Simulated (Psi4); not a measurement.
# SF2 (sulfur difluoride) at B2PLYP/def2-TZVP (density fitting for correlation)

Aim: the vertical ionisation energy of SF2 (sulfur difluoride) at B2PLYP/def2-TZVP (density fitting for correlation), from 2 runs. 

The results are computed with Psi4 1.11.

**Experimental background.**

Sulfur difluoride (SF$_2$), free molecule

Sulfur difluoride is a bent triatomic molecule with a singlet ground state, $\tilde{X}\,^1A_1$ [5]. The data below refer to the gas, except for one set of vibrational frequencies measured in a matrix.

Microwave spectroscopy gives an S–F bond length of $1.5921$ Å and an F–S–F angle of $98.20^\circ$, as compiled in a reference work [2]. A second compilation lists $158.8$ pm and $98^\circ$ [1]. The two lengths differ by about $0.4$ pm, while the angles agree to the nearest degree.

The electric dipole moment is tabulated as $3.50 \times 10^{-30}$ C m [3] and as $1.05$ D [4], which are the same value to the precision quoted.

For the vibrational fundamentals of the ground state, a compilation of gas-phase spectroscopy gives $840$ cm$^{-1}$ for the symmetric stretch $\nu_1$, $357$ cm$^{-1}$ for the bend $\nu_2$ and $809$ cm$^{-1}$ for the antisymmetric stretch $\nu_3$ [7]. Later high-resolution work on the gas places $\nu_3$ a few wavenumbers higher. Compiled values for the matrix-isolated molecule are $825.4$, $357.5$ and $799.2$ cm$^{-1}$ in the same order [6]. The matrix values of the two stretches are thus lower by about $15$ and $10$ cm$^{-1}$, whereas the bend is almost unchanged. Anharmonicity puts the observed stretching fundamentals below the corresponding harmonic frequencies, by roughly $10$ cm$^{-1}$.

Three $5p$ Rydberg states have been observed by mass-selective (3+1) resonance-enhanced multiphoton ionization of $^{32}$SF$_2$, made by a pulsed discharge through SF$_6$ and argon in a molecular beam [5]. Their 0–0 band origins, given as three-photon energies above the vibrationless level of the ground state, are $71837$ cm$^{-1}$ for $\tilde{K}(5p_1)$, $72134$ cm$^{-1}$ for $\tilde{L}(5p_2)$ and $72336$ cm$^{-1}$ for $\tilde{M}(5p_3)$ [5]. These are energies between vibrational levels, and neither vertical excitation energies nor maxima of one-photon absorption. The symmetric S–F stretch, read from the band intervals of each progression, is $915$ cm$^{-1}$ in $\tilde{K}$, $912$ cm$^{-1}$ in $\tilde{L}$ and $926$ cm$^{-1}$ in $\tilde{M}$ [5]. These three frequencies describe the excited states and are to be compared with calculations on those states, not on the ground state.

Sources

[1] a printed reference work, on bonding and geometry of period 3 fluorides
[2] a printed reference work, on gas-phase molecular structures of inorganic molecules
[3] a printed reference work, on dipole and quadrupole moments of gas molecules
[4] a printed reference work, on electric dipole moments of small molecules
[5] "Observation of the 5p Rydberg states of sulfur difluoride radical by resonance-enhanced multiphoton ionization spectroscopy" (2008, arXiv:0808.1200)
[6] a printed reference work, on vibrational frequencies of triatomic metal halide molecules
[7] a printed reference work, on vibrational frequencies of triatomic metal halides

The runs below aren't set against these values.

## (1) Starting point

The species is SF2 (3 atoms), meant as a singlet with charge 0. As SMILES, `FSF`. The coordinates come from a PBE0-D4/def2-TZVP relaxation.

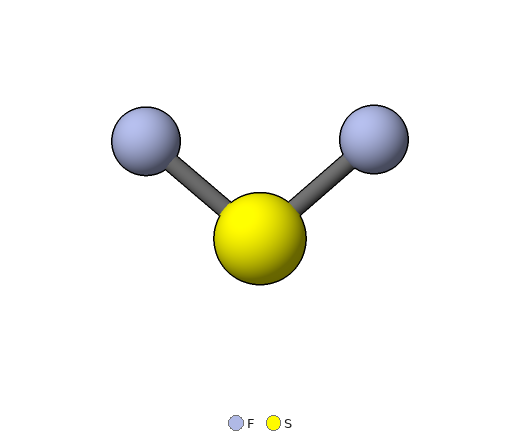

The structure, seen from a chosen angle (fluorine light blue, sulfur yellow).

## (2) The energy at B2PLYP/def2-TZVP (density fitting for correlation)

Input file f2s.xyz:

```xyz
3
F2S
F      0.440140     1.116450     0.365400
S     -0.601990     0.126530    -0.315250
F      0.161840    -1.242970    -0.050150
```

Input file job.py:

```python
import psi4

psi4.set_memory(2200000000)
psi4.set_num_threads(1)
psi4.core.set_output_file('run.log', False)

with open('f2s.xyz') as f:
    atoms = ''.join(f.readlines()[2:])
geom = psi4.geometry('0 1\n' + atoms + 'symmetry c1\nno_reorient\nno_com')

psi4.set_options({
    'puream': True,
    'e_convergence': 1e-09,
    'd_convergence': 1e-08,
    'scf_type': 'pk',
    'dft_radial_points': 99,
    'dft_spherical_points': 590,
    'num_frozen_docc': 7,
})

E = psi4.energy("b2plyp/def2-TZVP")
print(f'b2plyp/def2-TZVP energy: {E:.10f} Eh')
```

Started as:

```bash
$ python job.py
```

run.log:

```text
[...]
  Running in c1 symmetry.
[...]
  Nuclear repulsion =  113.601141047721853
[...]
  Multiplicity = 1
[...]
  Nalpha       = 17
  Nbeta        = 17
[...]
    Number of basis functions: 99
[...]
   @RKS iter   1:  -597.43722855869146   -2.57602e-01   4.21002e-03 DIIS/ADIIS
[...]
   @RKS iter  11:  -597.48225566326164   -1.02318e-12   4.16924e-09 DIIS
[...]
    Orbital Energies [Eh]
    ---------------------
    Doubly Occupied:
       1A    -90.301610     2A    -25.407314     3A    -25.407305
       4A     -8.492979     5A     -6.342008     6A     -6.338696
       7A     -6.329227     8A     -1.440154     9A     -1.398840
      10A     -0.846193    11A     -0.658690    12A     -0.622481
      13A     -0.613461    14A     -0.567920    15A     -0.544679
      16A     -0.507530    17A     -0.314597
[...]
  @RKS Final Energy:  -597.48225566326164
   => Energetics <=
    Nuclear Repulsion Energy =            113.6011410477218533
    One-Electron Energy =               -1053.9579381954195014
    Two-Electron Energy =                 365.1456999990178929
    DFT Exchange-Correlation Energy =     -22.2711585145819804
    Empirical Dispersion Energy =           0.0000000000000000
    VV10 Nonlocal Energy =                  0.0000000000000000
    Total Energy =                       -597.4822556632617534
[...]
 Multipole Moments:
 ------------------------------------------------------------------------------------
     Multipole            Electronic (a.u.)      Nuclear  (a.u.)        Total (a.u.)
 ------------------------------------------------------------------------------------
 L = 1.  Multiply by 2.5417464519 to convert [e a0] to [Debye]
 Dipole X            :          7.5255869           -7.9633437           -0.4377568
 Dipole Y            :         -1.5819192            1.6739194            0.0920002
 Dipole Z            :          3.9409066           -4.1701531           -0.2292466
 Magnitude           :                                                    0.5026420
[...]
```

Standard output:

```text
b2plyp/def2-TZVP energy: -597.6990784605 Eh
```

It took 16 s on 1 thread of Intel Xeon at 2.50GHz (Skylake/Cascade Lake), shared host; peak memory 0.78 GiB.

## (3) The doublet cation at the same level

Input file calc.inp:

```
memory 2200 MB

molecule molecule1 {
  1 2
  F      0.440140     1.116450     0.365400
  S     -0.601990     0.126530    -0.315250
  F      0.161840    -1.242970    -0.050150
  symmetry c1
  no_reorient
  no_com
}

set reference uks
set puream true
set e_convergence 1e-09
set d_convergence 1e-08
set scf_type pk
set dft_radial_points 99
set dft_spherical_points 590
set num_frozen_docc 7
set maxiter 100

energy_value = energy("b2plyp/def2-TZVP")
print_variables()
```

Started as:

```bash
$ psi4 -i calc.inp -o calc.out -n 1
```

calc.out:

```text
[...]
  Running in c1 symmetry.
[...]
  Nuclear repulsion =  113.601141047721853
[...]
  Multiplicity = 2
[...]
  Nalpha       = 17
  Nbeta        = 16
[...]
    Number of basis functions: 99
[...]
   @UKS iter   1:  -597.02164017654468    1.57987e-01   4.76988e-03 ADIIS/DIIS
[...]
   @UKS iter  14:  -597.11372401783342   -2.16005e-12   2.15001e-09 DIIS
[...]
   @S^2 Observed:                7.602951805E-01
[...]
    Orbital Energies [Eh]
    ---------------------
    Alpha Occupied:
       1A    -90.722995     2A    -25.735739     3A    -25.735729
       4A     -8.902689     5A     -6.755436     6A     -6.747569
       7A     -6.743611     8A     -1.760123     9A     -1.713537
      10A     -1.200543    11A     -0.969720    12A     -0.945012
      13A     -0.936787    14A     -0.883730    15A     -0.846979
      16A     -0.834881    17A     -0.702778
    Alpha Virtual:
      18A     -0.325208    19A     -0.289132    20A      0.018509
      21A      0.036724    22A      0.056317    23A      0.071705
      24A      0.082106    25A      0.083734    26A      0.146861
[...]
  @UKS Final Energy:  -597.11372401783342
   => Energetics <=
    Nuclear Repulsion Energy =            113.6011410477218533
    One-Electron Energy =               -1042.3221689471170066
    Two-Electron Energy =                 353.6825194824770620
    DFT Exchange-Correlation Energy =     -22.0752156009152429
    Empirical Dispersion Energy =           0.0000000000000000
    VV10 Nonlocal Energy =                  0.0000000000000000
    Total Energy =                       -597.1137240178334196
[...]
 Multipole Moments:
 ------------------------------------------------------------------------------------
     Multipole            Electronic (a.u.)      Nuclear  (a.u.)        Total (a.u.)
 ------------------------------------------------------------------------------------
 L = 1.  Multiply by 2.5417464519 to convert [e a0] to [Debye]
 Dipole X            :          6.7657991           -7.9633437           -1.1975446
 Dipole Y            :         -1.4222189            1.6739194            0.2517005
 Dipole Z            :          3.5430223           -4.1701531           -0.6271308
 Magnitude           :                                                    1.3750488
[...]
```

It took 30 s on 1 thread of Intel Xeon at 2.50GHz (Skylake/Cascade Lake), shared host; peak memory 0.78 GiB.

## (4) Outcome

Level: B2PLYP/def2-TZVP (density fitting for correlation), 7 core orbitals frozen.

| quantity | value |
| --- | --- |
| singlet SF2: total energy | -597.69908 Eh |
| singlet SF2: HOMO energy (SCF part's orbitals) | -8.56 eV |
| singlet SF2: LUMO energy (SCF part's orbitals) | -0.12 eV |
| singlet SF2: HOMO–LUMO gap (SCF part's orbitals) | 8.44 eV |
| doublet cation: total energy | -597.32909 Eh |
| doublet cation: HOMO energy (SCF part's orbitals) (highest over α and β) | -19.12 eV |
| doublet cation: LUMO energy (SCF part's orbitals) (lowest over α and β) | -11.50 eV |
| doublet cation: ⟨S²⟩ | 0.760 |
| vertical ionisation energy (to the doublet cation) | 10.068 eV |

What this shows: Removing an electron at fixed nuclei costs 10.07 eV (232 kcal/mol). −ε(HOMO) before ionisation, 8.56 eV, is 1.51 eV below this ionisation energy.
